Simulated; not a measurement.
# RbCl: the potential curve near its minimum, part 2 of 2

The task, for RbCl: the potential curve near its minimum.

Gaussian bases. The steps go on from the part before.

## 22. Bond length 2.4984 Å, r2SCAN-D4/def2-QZVPP

input.yaml reads:

```yaml
crystal:
  periodic: [false, false, false]
  atoms:
    - { symbol: Cl, position_ang: [0.0, 0.0, 0.0] }
    - { symbol: Rb, position_ang: [0.0, 0.0, 2.4984] }
basis:
  gaussian: { orbitals: def2-QZVPP.json }
hamiltonian:
  xc: r2scan
  dispersion: d4
```

Started as:

```
> dft run input.yaml --threads 2 --pin off --max-ram 5120MiB --backend cpu --events-out ev --progress --plain --runs-dir out
```

Standard output, shortened:

```text
Warning: RAYON_NUM_THREADS=2 ignored (pool sized by the plan → 2); use --threads N
[...]
Functional definition: r2SCAN
[...]
673 factors; their error is unknown
[...]
mean field -13180.36988827 eV, -484.3696594184 hartree, gradient 6.7e-5 eV, S^2 0.000000; 0 other end points of the search recorded, 0 dependent functions left out
reference -13180.36991075 eV, -484.3696602446 hartree; 13, 13 occupied and 120, 120 virtual orbitals, 673 factors
Total energy: -13180.37362188 eV, -484.3697966260 hartree
```

It took 1.8 s on 2 threads of Intel Xeon Platinum 8488C (Sapphire Rapids), shared host; peak memory 0.18 GiB.

## 23. Bond length 2.6119 Å, r2SCAN-D4/def2-QZVPP

Edit input.yaml of step 22 so:

```diff
@@ -4,3 +4,3 @@
     - { symbol: Cl, position_ang: [0.0, 0.0, 0.0] }
-    - { symbol: Rb, position_ang: [0.0, 0.0, 2.4984] }
+    - { symbol: Rb, position_ang: [0.0, 0.0, 2.6119] }
 basis:
```

Started as:

```
> dft run input.yaml --threads 2 --pin off --max-ram 5120MiB --backend cpu --events-out ev --progress --plain --runs-dir out
```

Standard output, shortened:

```text
Warning: RAYON_NUM_THREADS=2 ignored (pool sized by the plan → 2); use --threads N
[...]
Functional definition: r2SCAN
[...]
673 factors; their error is unknown
[...]
mean field -13180.63582801 eV, -484.3794325235 hartree, gradient 5.1e-5 eV, S^2 0.000000; 0 other end points of the search recorded, 0 dependent functions left out
reference -13180.63585094 eV, -484.3794333661 hartree; 13, 13 occupied and 120, 120 virtual orbitals, 673 factors
Total energy: -13180.63955597 eV, -484.3795695234 hartree
```

Run time: 1.9 s. Hardware: 2 threads of Intel Xeon Platinum 8488C (Sapphire Rapids), shared host; peak memory 0.18 GiB.

## 24. Bond length 2.7113 Å, r2SCAN-D4/def2-QZVPP

Edit input.yaml of step 23 so:

```diff
@@ -4,3 +4,3 @@
     - { symbol: Cl, position_ang: [0.0, 0.0, 0.0] }
-    - { symbol: Rb, position_ang: [0.0, 0.0, 2.6119] }
+    - { symbol: Rb, position_ang: [0.0, 0.0, 2.7113] }
 basis:
```

Started as:

```
> dft run input.yaml --threads 2 --pin off --max-ram 5120MiB --backend cpu --events-out ev --progress --plain --runs-dir out
```

Standard output, shortened:

```text
Warning: RAYON_NUM_THREADS=2 ignored (pool sized by the plan → 2); use --threads N
[...]
Functional definition: r2SCAN
[...]
673 factors; their error is unknown
[...]
mean field -13180.75718104 eV, -484.3838921650 hartree, gradient 5.5e-5 eV, S^2 0.000000; 0 other end points of the search recorded, 0 dependent functions left out
reference -13180.75720448 eV, -484.3838930264 hartree; 13, 13 occupied and 120, 120 virtual orbitals, 673 factors
Total energy: -13180.76090456 eV, -484.3840290021 hartree
```

It took 1.7 s on 2 threads of Intel Xeon Platinum 8488C (Sapphire Rapids), shared host; peak memory 0.18 GiB.

## 25. Bond length 2.7823 Å, r2SCAN-D4/def2-QZVPP

Edit input.yaml of step 24 so:

```diff
@@ -4,3 +4,3 @@
     - { symbol: Cl, position_ang: [0.0, 0.0, 0.0] }
-    - { symbol: Rb, position_ang: [0.0, 0.0, 2.7113] }
+    - { symbol: Rb, position_ang: [0.0, 0.0, 2.7823] }
 basis:
```

Started as:

```
> dft run input.yaml --threads 2 --pin off --max-ram 5120MiB --backend cpu --events-out ev --progress --plain --runs-dir out
```

Standard output, shortened:

```text
Warning: RAYON_NUM_THREADS=2 ignored (pool sized by the plan → 2); use --threads N
[...]
Functional definition: r2SCAN
[...]
673 factors; their error is unknown
[...]
mean field -13180.79738330 eV, -484.3853695710 hartree, gradient 5.4e-5 eV, S^2 0.000000; 0 other end points of the search recorded, 0 dependent functions left out
reference -13180.79740720 eV, -484.3853704493 hartree; 13, 13 occupied and 120, 120 virtual orbitals, 673 factors
Total energy: -13180.80110468 eV, -484.3855063291 hartree
```

Run time: 1.6 s. Hardware: 2 threads of Intel Xeon Platinum 8488C (Sapphire Rapids), shared host; peak memory 0.18 GiB.

## 26. Bond length 2.8391 Å, r2SCAN-D4/def2-QZVPP

Edit input.yaml of step 25 so:

```diff
@@ -4,3 +4,3 @@
     - { symbol: Cl, position_ang: [0.0, 0.0, 0.0] }
-    - { symbol: Rb, position_ang: [0.0, 0.0, 2.7823] }
+    - { symbol: Rb, position_ang: [0.0, 0.0, 2.8391] }
 basis:
```

Started as:

```
> dft run input.yaml --threads 2 --pin off --max-ram 5120MiB --backend cpu --events-out ev --progress --plain --runs-dir out
```

Standard output, shortened:

```text
Warning: RAYON_NUM_THREADS=2 ignored (pool sized by the plan → 2); use --threads N
[...]
Functional definition: r2SCAN
[...]
673 factors; their error is unknown
[...]
mean field -13180.80803189 eV, -484.3857608993 hartree, gradient 5.1e-5 eV, S^2 0.000000; 0 other end points of the search recorded, 0 dependent functions left out
reference -13180.80805622 eV, -484.3857617936 hartree; 13, 13 occupied and 120, 120 virtual orbitals, 673 factors
Total energy: -13180.81175278 eV, -484.3858976397 hartree
```

Wall time 1.6 s (2 threads of Intel Xeon Platinum 8488C (Sapphire Rapids), shared host); peak memory 0.18 GiB.

## 27. Bond length 2.9101 Å, r2SCAN-D4/def2-QZVPP

Edit input.yaml of step 26 so:

```diff
@@ -4,3 +4,3 @@
     - { symbol: Cl, position_ang: [0.0, 0.0, 0.0] }
-    - { symbol: Rb, position_ang: [0.0, 0.0, 2.8391] }
+    - { symbol: Rb, position_ang: [0.0, 0.0, 2.9101] }
 basis:
```

Started as:

```
> dft run input.yaml --threads 2 --pin off --max-ram 5120MiB --backend cpu --events-out ev --progress --plain --runs-dir out
```

Standard output, shortened:

```text
Warning: RAYON_NUM_THREADS=2 ignored (pool sized by the plan → 2); use --threads N
[...]
Functional definition: r2SCAN
[...]
673 factors; their error is unknown
[...]
mean field -13180.80007379 eV, -484.3854684445 hartree, gradient 9.0e-6 eV, S^2 0.000000; 0 other end points of the search recorded, 0 dependent functions left out
reference -13180.80009875 eV, -484.3854693619 hartree; 13, 13 occupied and 120, 120 virtual orbitals, 673 factors
Total energy: -13180.80379674 eV, -484.3856052604 hartree
```

It took 1.8 s on 2 threads of Intel Xeon Platinum 8488C (Sapphire Rapids), shared host; peak memory 0.18 GiB.

## 28. Bond length 2.9952 Å, r2SCAN-D4/def2-QZVPP

Edit input.yaml of step 27 so:

```diff
@@ -4,3 +4,3 @@
     - { symbol: Cl, position_ang: [0.0, 0.0, 0.0] }
-    - { symbol: Rb, position_ang: [0.0, 0.0, 2.9101] }
+    - { symbol: Rb, position_ang: [0.0, 0.0, 2.9952] }
 basis:
```

Started as:

```
> dft run input.yaml --threads 2 --pin off --max-ram 5120MiB --backend cpu --events-out ev --progress --plain --runs-dir out
```

Standard output, shortened:

```text
Warning: RAYON_NUM_THREADS=2 ignored (pool sized by the plan → 2); use --threads N
[...]
Functional definition: r2SCAN
[...]
673 factors; their error is unknown
[...]
mean field -13180.76631857 eV, -484.3842279631 hartree, gradient 2.3e-5 eV, S^2 0.000000; 0 other end points of the search recorded, 0 dependent functions left out
reference -13180.76634440 eV, -484.3842289125 hartree; 13, 13 occupied and 120, 120 virtual orbitals, 673 factors
Total energy: -13180.77005057 eV, -484.3843651117 hartree
```

Run time: 1.8 s. Hardware: 2 threads of Intel Xeon Platinum 8488C (Sapphire Rapids), shared host; peak memory 0.18 GiB.

## 29. Bond length 3.0946 Å, r2SCAN-D4/def2-QZVPP

Edit input.yaml of step 28 so:

```diff
@@ -4,3 +4,3 @@
     - { symbol: Cl, position_ang: [0.0, 0.0, 0.0] }
-    - { symbol: Rb, position_ang: [0.0, 0.0, 2.9952] }
+    - { symbol: Rb, position_ang: [0.0, 0.0, 3.0946] }
 basis:
```

Started as:

```
> dft run input.yaml --threads 2 --pin off --max-ram 5120MiB --backend cpu --events-out ev --progress --plain --runs-dir out
```

Standard output, shortened:

```text
Warning: RAYON_NUM_THREADS=2 ignored (pool sized by the plan → 2); use --threads N
[...]
Functional definition: r2SCAN
[...]
673 factors; their error is unknown
[...]
mean field -13180.70261316 eV, -484.3818868324 hartree, gradient 3.0e-5 eV, S^2 0.000000; 0 other end points of the search recorded, 0 dependent functions left out
reference -13180.70264017 eV, -484.3818878252 hartree; 13, 13 occupied and 120, 120 virtual orbitals, 673 factors
Total energy: -13180.70637195 eV, -484.3820249655 hartree
```

Wall time 1.9 s (2 threads of Intel Xeon Platinum 8488C (Sapphire Rapids), shared host); peak memory 0.18 GiB.

## 30. Bond length 3.2365 Å, r2SCAN-D4/def2-QZVPP

Edit input.yaml of step 29 so:

```diff
@@ -4,3 +4,3 @@
     - { symbol: Cl, position_ang: [0.0, 0.0, 0.0] }
-    - { symbol: Rb, position_ang: [0.0, 0.0, 3.0946] }
+    - { symbol: Rb, position_ang: [0.0, 0.0, 3.2365] }
 basis:
```

Started as:

```
> dft run input.yaml --threads 2 --pin off --max-ram 5120MiB --backend cpu --events-out ev --progress --plain --runs-dir out
```

Standard output, shortened:

```text
Warning: RAYON_NUM_THREADS=2 ignored (pool sized by the plan → 2); use --threads N
[...]
Functional definition: r2SCAN
[...]
673 factors; their error is unknown
[...]
mean field -13180.58219682 eV, -484.3774616138 hartree, gradient 2.6e-5 eV, S^2 0.000000; 0 other end points of the search recorded, 0 dependent functions left out
reference -13180.58222581 eV, -484.3774626791 hartree; 13, 13 occupied and 120, 120 virtual orbitals, 673 factors
Total energy: -13180.58605470 eV, -484.3776033883 hartree
```

It took 1.8 s on 2 threads of Intel Xeon Platinum 8488C (Sapphire Rapids), shared host; peak memory 0.18 GiB.

## 31. Bond length 2.4984 Å, B3LYP-D4/def2-QZVPP

input.yaml reads:

```yaml
crystal:
  periodic: [false, false, false]
  atoms:
    - { symbol: Cl, position_ang: [0.0, 0.0, 0.0] }
    - { symbol: Rb, position_ang: [0.0, 0.0, 2.4984] }
basis:
  gaussian: { orbitals: def2-QZVPP.json }
hamiltonian:
  xc: { name: B3LYP }
  dispersion: d4
```

Started as:

```
> dft run input.yaml --threads 2 --pin off --max-ram 5120MiB --backend cpu --events-out ev --progress --plain --runs-dir out
```

Standard output, shortened:

```text
Warning: RAYON_NUM_THREADS=2 ignored (pool sized by the plan → 2); use --threads N
[...]
Functional definition: B3LYP
[...]
696 factors; their error is unknown
[...]
mean field -13181.60402527 eV, -484.4150131166 hartree, gradient 7.2e-5 eV, S^2 0.000000; 0 other end points of the search recorded, 0 dependent functions left out
reference -13181.60425765 eV, -484.4150216562 hartree; 13, 13 occupied and 120, 120 virtual orbitals, 696 factors
Total energy: -13181.64257944 eV, -484.4164299561 hartree
```

Wall time 1.3 s (2 threads of Intel Xeon Platinum 8488C (Sapphire Rapids), shared host); peak memory 0.22 GiB.

## 32. Bond length 2.6119 Å, B3LYP-D4/def2-QZVPP

Edit input.yaml of step 31 so:

```diff
@@ -4,3 +4,3 @@
     - { symbol: Cl, position_ang: [0.0, 0.0, 0.0] }
-    - { symbol: Rb, position_ang: [0.0, 0.0, 2.4984] }
+    - { symbol: Rb, position_ang: [0.0, 0.0, 2.6119] }
 basis:
```

Started as:

```
> dft run input.yaml --threads 2 --pin off --max-ram 5120MiB --backend cpu --events-out ev --progress --plain --runs-dir out
```

Standard output, shortened:

```text
Warning: RAYON_NUM_THREADS=2 ignored (pool sized by the plan → 2); use --threads N
[...]
Functional definition: B3LYP
[...]
696 factors; their error is unknown
[...]
mean field -13181.87600138 eV, -484.4250080543 hartree, gradient 6.1e-5 eV, S^2 0.000000; 0 other end points of the search recorded, 0 dependent functions left out
reference -13181.87623840 eV, -484.4250167646 hartree; 13, 13 occupied and 120, 120 virtual orbitals, 696 factors
Total energy: -13181.91439140 eV, -484.4264188615 hartree
```

Wall time 1.5 s (2 threads of Intel Xeon Platinum 8488C (Sapphire Rapids), shared host); peak memory 0.21 GiB.

## 33. Bond length 2.7113 Å, B3LYP-D4/def2-QZVPP

Edit input.yaml of step 32 so:

```diff
@@ -4,3 +4,3 @@
     - { symbol: Cl, position_ang: [0.0, 0.0, 0.0] }
-    - { symbol: Rb, position_ang: [0.0, 0.0, 2.6119] }
+    - { symbol: Rb, position_ang: [0.0, 0.0, 2.7113] }
 basis:
```

Started as:

```
> dft run input.yaml --threads 2 --pin off --max-ram 5120MiB --backend cpu --events-out ev --progress --plain --runs-dir out
```

Standard output, shortened:

```text
Warning: RAYON_NUM_THREADS=2 ignored (pool sized by the plan → 2); use --threads N
[...]
Functional definition: B3LYP
[...]
696 factors; their error is unknown
[...]
mean field -13182.00264698 eV, -484.4296621942 hartree, gradient 8.0e-5 eV, S^2 0.000000; 0 other end points of the search recorded, 0 dependent functions left out
reference -13182.00288833 eV, -484.4296710636 hartree; 13, 13 occupied and 120, 120 virtual orbitals, 696 factors
Total energy: -13182.04087113 eV, -484.4310669057 hartree
```

Run time: 1.4 s. Hardware: 2 threads of Intel Xeon Platinum 8488C (Sapphire Rapids), shared host; peak memory 0.22 GiB.

## 34. Bond length 2.7823 Å, B3LYP-D4/def2-QZVPP

Edit input.yaml of step 33 so:

```diff
@@ -4,3 +4,3 @@
     - { symbol: Cl, position_ang: [0.0, 0.0, 0.0] }
-    - { symbol: Rb, position_ang: [0.0, 0.0, 2.7113] }
+    - { symbol: Rb, position_ang: [0.0, 0.0, 2.7823] }
 basis:
```

Started as:

```
> dft run input.yaml --threads 2 --pin off --max-ram 5120MiB --backend cpu --events-out ev --progress --plain --runs-dir out
```

Standard output, shortened:

```text
Warning: RAYON_NUM_THREADS=2 ignored (pool sized by the plan → 2); use --threads N
[...]
Functional definition: B3LYP
[...]
696 factors; their error is unknown
[...]
mean field -13182.04656081 eV, -484.4312759977 hartree, gradient 1.7e-5 eV, S^2 0.000000; 0 other end points of the search recorded, 0 dependent functions left out
reference -13182.04680543 eV, -484.4312849872 hartree; 13, 13 occupied and 120, 120 virtual orbitals, 696 factors
Total energy: -13182.08465791 eV, -484.4326760402 hartree
```

It took 1.4 s on 2 threads of Intel Xeon Platinum 8488C (Sapphire Rapids), shared host; peak memory 0.21 GiB.

## 35. Bond length 2.8391 Å, B3LYP-D4/def2-QZVPP

Edit input.yaml of step 34 so:

```diff
@@ -4,3 +4,3 @@
     - { symbol: Cl, position_ang: [0.0, 0.0, 0.0] }
-    - { symbol: Rb, position_ang: [0.0, 0.0, 2.7823] }
+    - { symbol: Rb, position_ang: [0.0, 0.0, 2.8391] }
 basis:
```

Started as:

```
> dft run input.yaml --threads 2 --pin off --max-ram 5120MiB --backend cpu --events-out ev --progress --plain --runs-dir out
```

Standard output, shortened:

```text
Warning: RAYON_NUM_THREADS=2 ignored (pool sized by the plan → 2); use --threads N
[...]
Functional definition: B3LYP
[...]
696 factors; their error is unknown
[...]
mean field -13182.06013726 eV, -484.4317749230 hartree, gradient 8.8e-5 eV, S^2 0.000000; 0 other end points of the search recorded, 0 dependent functions left out
reference -13182.06038468 eV, -484.4317840155 hartree; 13, 13 occupied and 120, 120 virtual orbitals, 696 factors
Total energy: -13182.09813233 eV, -484.4331712161 hartree
```

It took 1.3 s on 2 threads of Intel Xeon Platinum 8488C (Sapphire Rapids), shared host; peak memory 0.21 GiB.

## 36. Bond length 2.9101 Å, B3LYP-D4/def2-QZVPP

Edit input.yaml of step 35 so:

```diff
@@ -4,3 +4,3 @@
     - { symbol: Cl, position_ang: [0.0, 0.0, 0.0] }
-    - { symbol: Rb, position_ang: [0.0, 0.0, 2.8391] }
+    - { symbol: Rb, position_ang: [0.0, 0.0, 2.9101] }
 basis:
```

Started as:

```
> dft run input.yaml --threads 2 --pin off --max-ram 5120MiB --backend cpu --events-out ev --progress --plain --runs-dir out
```

Standard output, shortened:

```text
Warning: RAYON_NUM_THREADS=2 ignored (pool sized by the plan → 2); use --threads N
[...]
Functional definition: B3LYP
[...]
696 factors; their error is unknown
[...]
mean field -13182.05569973 eV, -484.4316118468 hartree, gradient 1.1e-5 eV, S^2 0.000000; 0 other end points of the search recorded, 0 dependent functions left out
reference -13182.05595081 eV, -484.4316210738 hartree; 13, 13 occupied and 120, 120 virtual orbitals, 696 factors
Total energy: -13182.09357594 eV, -484.4330037718 hartree
```

It took 1.5 s on 2 threads of Intel Xeon Platinum 8488C (Sapphire Rapids), shared host; peak memory 0.22 GiB.

## 37. Bond length 2.9952 Å, B3LYP-D4/def2-QZVPP

Edit input.yaml of step 36 so:

```diff
@@ -4,3 +4,3 @@
     - { symbol: Cl, position_ang: [0.0, 0.0, 0.0] }
-    - { symbol: Rb, position_ang: [0.0, 0.0, 2.9101] }
+    - { symbol: Rb, position_ang: [0.0, 0.0, 2.9952] }
 basis:
```

Started as:

```
> dft run input.yaml --threads 2 --pin off --max-ram 5120MiB --backend cpu --events-out ev --progress --plain --runs-dir out
```

Standard output, shortened:

```text
Warning: RAYON_NUM_THREADS=2 ignored (pool sized by the plan → 2); use --threads N
[...]
Functional definition: B3LYP
[...]
696 factors; their error is unknown
[...]
mean field -13182.02600663 eV, -484.4305206457 hartree, gradient 1.3e-5 eV, S^2 0.000000; 0 other end points of the search recorded, 0 dependent functions left out
reference -13182.02626220 eV, -484.4305300376 hartree; 13, 13 occupied and 120, 120 virtual orbitals, 696 factors
Total energy: -13182.06377658 eV, -484.4319086656 hartree
```

Wall time 1.3 s (2 threads of Intel Xeon Platinum 8488C (Sapphire Rapids), shared host); peak memory 0.22 GiB.

## 38. Bond length 3.0946 Å, B3LYP-D4/def2-QZVPP

Edit input.yaml of step 37 so:

```diff
@@ -4,3 +4,3 @@
     - { symbol: Cl, position_ang: [0.0, 0.0, 0.0] }
-    - { symbol: Rb, position_ang: [0.0, 0.0, 2.9952] }
+    - { symbol: Rb, position_ang: [0.0, 0.0, 3.0946] }
 basis:
```

Started as:

```
> dft run input.yaml --threads 2 --pin off --max-ram 5120MiB --backend cpu --events-out ev --progress --plain --runs-dir out
```

Standard output, shortened:

```text
Warning: RAYON_NUM_THREADS=2 ignored (pool sized by the plan → 2); use --threads N
[...]
Functional definition: B3LYP
[...]
696 factors; their error is unknown
[...]
mean field -13181.96675508 eV, -484.4283431912 hartree, gradient 1.3e-5 eV, S^2 0.000000; 0 other end points of the search recorded, 0 dependent functions left out
reference -13181.96701605 eV, -484.4283527815 hartree; 13, 13 occupied and 120, 120 virtual orbitals, 696 factors
Total energy: -13182.00451484 eV, -484.4297308368 hartree
```

Run time: 1.5 s. Hardware: 2 threads of Intel Xeon Platinum 8488C (Sapphire Rapids), shared host; peak memory 0.22 GiB.

## 39. Bond length 3.2365 Å, B3LYP-D4/def2-QZVPP

Edit input.yaml of step 38 so:

```diff
@@ -4,3 +4,3 @@
     - { symbol: Cl, position_ang: [0.0, 0.0, 0.0] }
-    - { symbol: Rb, position_ang: [0.0, 0.0, 3.0946] }
+    - { symbol: Rb, position_ang: [0.0, 0.0, 3.2365] }
 basis:
```

Started as:

```
> dft run input.yaml --threads 2 --pin off --max-ram 5120MiB --backend cpu --events-out ev --progress --plain --runs-dir out
```

Standard output, shortened:

```text
Warning: RAYON_NUM_THREADS=2 ignored (pool sized by the plan → 2); use --threads N
[...]
Functional definition: B3LYP
[...]
696 factors; their error is unknown
[...]
mean field -13181.85212274 eV, -484.4241305304 hartree, gradient 1.2e-5 eV, S^2 0.000000; 0 other end points of the search recorded, 0 dependent functions left out
reference -13181.85239161 eV, -484.4241404110 hartree; 13, 13 occupied and 120, 120 virtual orbitals, 696 factors
Total energy: -13181.89035925 eV, -484.4255356963 hartree
```

Wall time 1.4 s (2 threads of Intel Xeon Platinum 8488C (Sapphire Rapids), shared host); peak memory 0.21 GiB.

## 40. Geometries side by side

```
             level  Cl1–Rb2 (Å)  rotational constants (MHz)  dipole (D)  CPU time
PBE0-D4/def2-TZVPP       2.8391                      2531.4       10.80     5.5 s
```

Constants are for the commonest isotopes at the equilibrium geometry; times are CPU times of the relaxations.

## 41. All points

Energy above each level's lowest point, in eV:

| bond length (Å) | PBE0-D4/def2-QZVPP | PBE-D4/def2-QZVPP | r2SCAN-D4/def2-QZVPP | B3LYP-D4/def2-QZVPP |
| --- | --- | --- | --- | --- |
| 2.4984 | 0.4008 | 0.4081 | 0.4381 | 0.4556 |
| 2.6119 | 0.1506 | 0.1574 | 0.1722 | 0.1837 |
| 2.7113 | 0.0401 | 0.0446 | 0.0508 | 0.0573 |
| 2.7823 | 0.0063 | 0.0085 | 0.0106 | 0.0135 |
| 2.8391 | 0.0000 | 0.0000 | 0.0000 | 0.0000 |
| 2.9101 | 0.0126 | 0.0097 | 0.0080 | 0.0046 |
| 2.9952 | 0.0508 | 0.0442 | 0.0417 | 0.0344 |
| 3.0946 | 0.1186 | 0.1076 | 0.1054 | 0.0936 |
| 3.2365 | 0.2428 | 0.2256 | 0.2257 | 0.2078 |

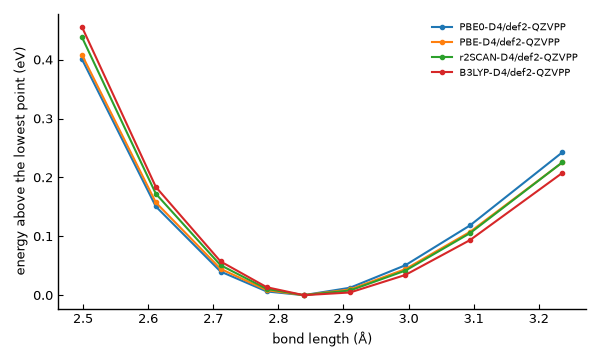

The curves; lines join the points.

From a polynomial through each level's points:

```csv
level,re (Å),ωe (cm⁻¹),CPU time of the points
PBE0-D4/def2-QZVPP,2.8330,225,19 s
PBE-D4/def2-QZVPP,2.8416,221,13 s
r2SCAN-D4/def2-QZVPP,2.8483,224,25 s
B3LYP-D4/def2-QZVPP,2.8591,220,19 s
```

## 42. Results

What follows sums up all 2 parts.

| quantity | value |
| --- | --- |
| Cl1–Rb2 at PBE0-D4/def2-TZVPP | 2.839 Å |
| re, B3LYP-D4/def2-QZVPP | 2.8591 Å |
| ωe, B3LYP-D4/def2-QZVPP | 220 cm⁻¹ |

In words: Measured dipole moment of ClRb: 10.51 D (Liu, Meijer, Perez-Rios, Phys. Chem. Chem. Phys. 22 (2020) 24191). This calculation gives 10.80 D (+2.7 %). That is PBE0-D4/def2-TZVPP. The minimum moves by 0.026 Å and the harmonic frequency by 5 cm⁻¹ across the levels. Heavy atoms carry effective core potentials in def2 sets, and spin-orbit coupling is left out.
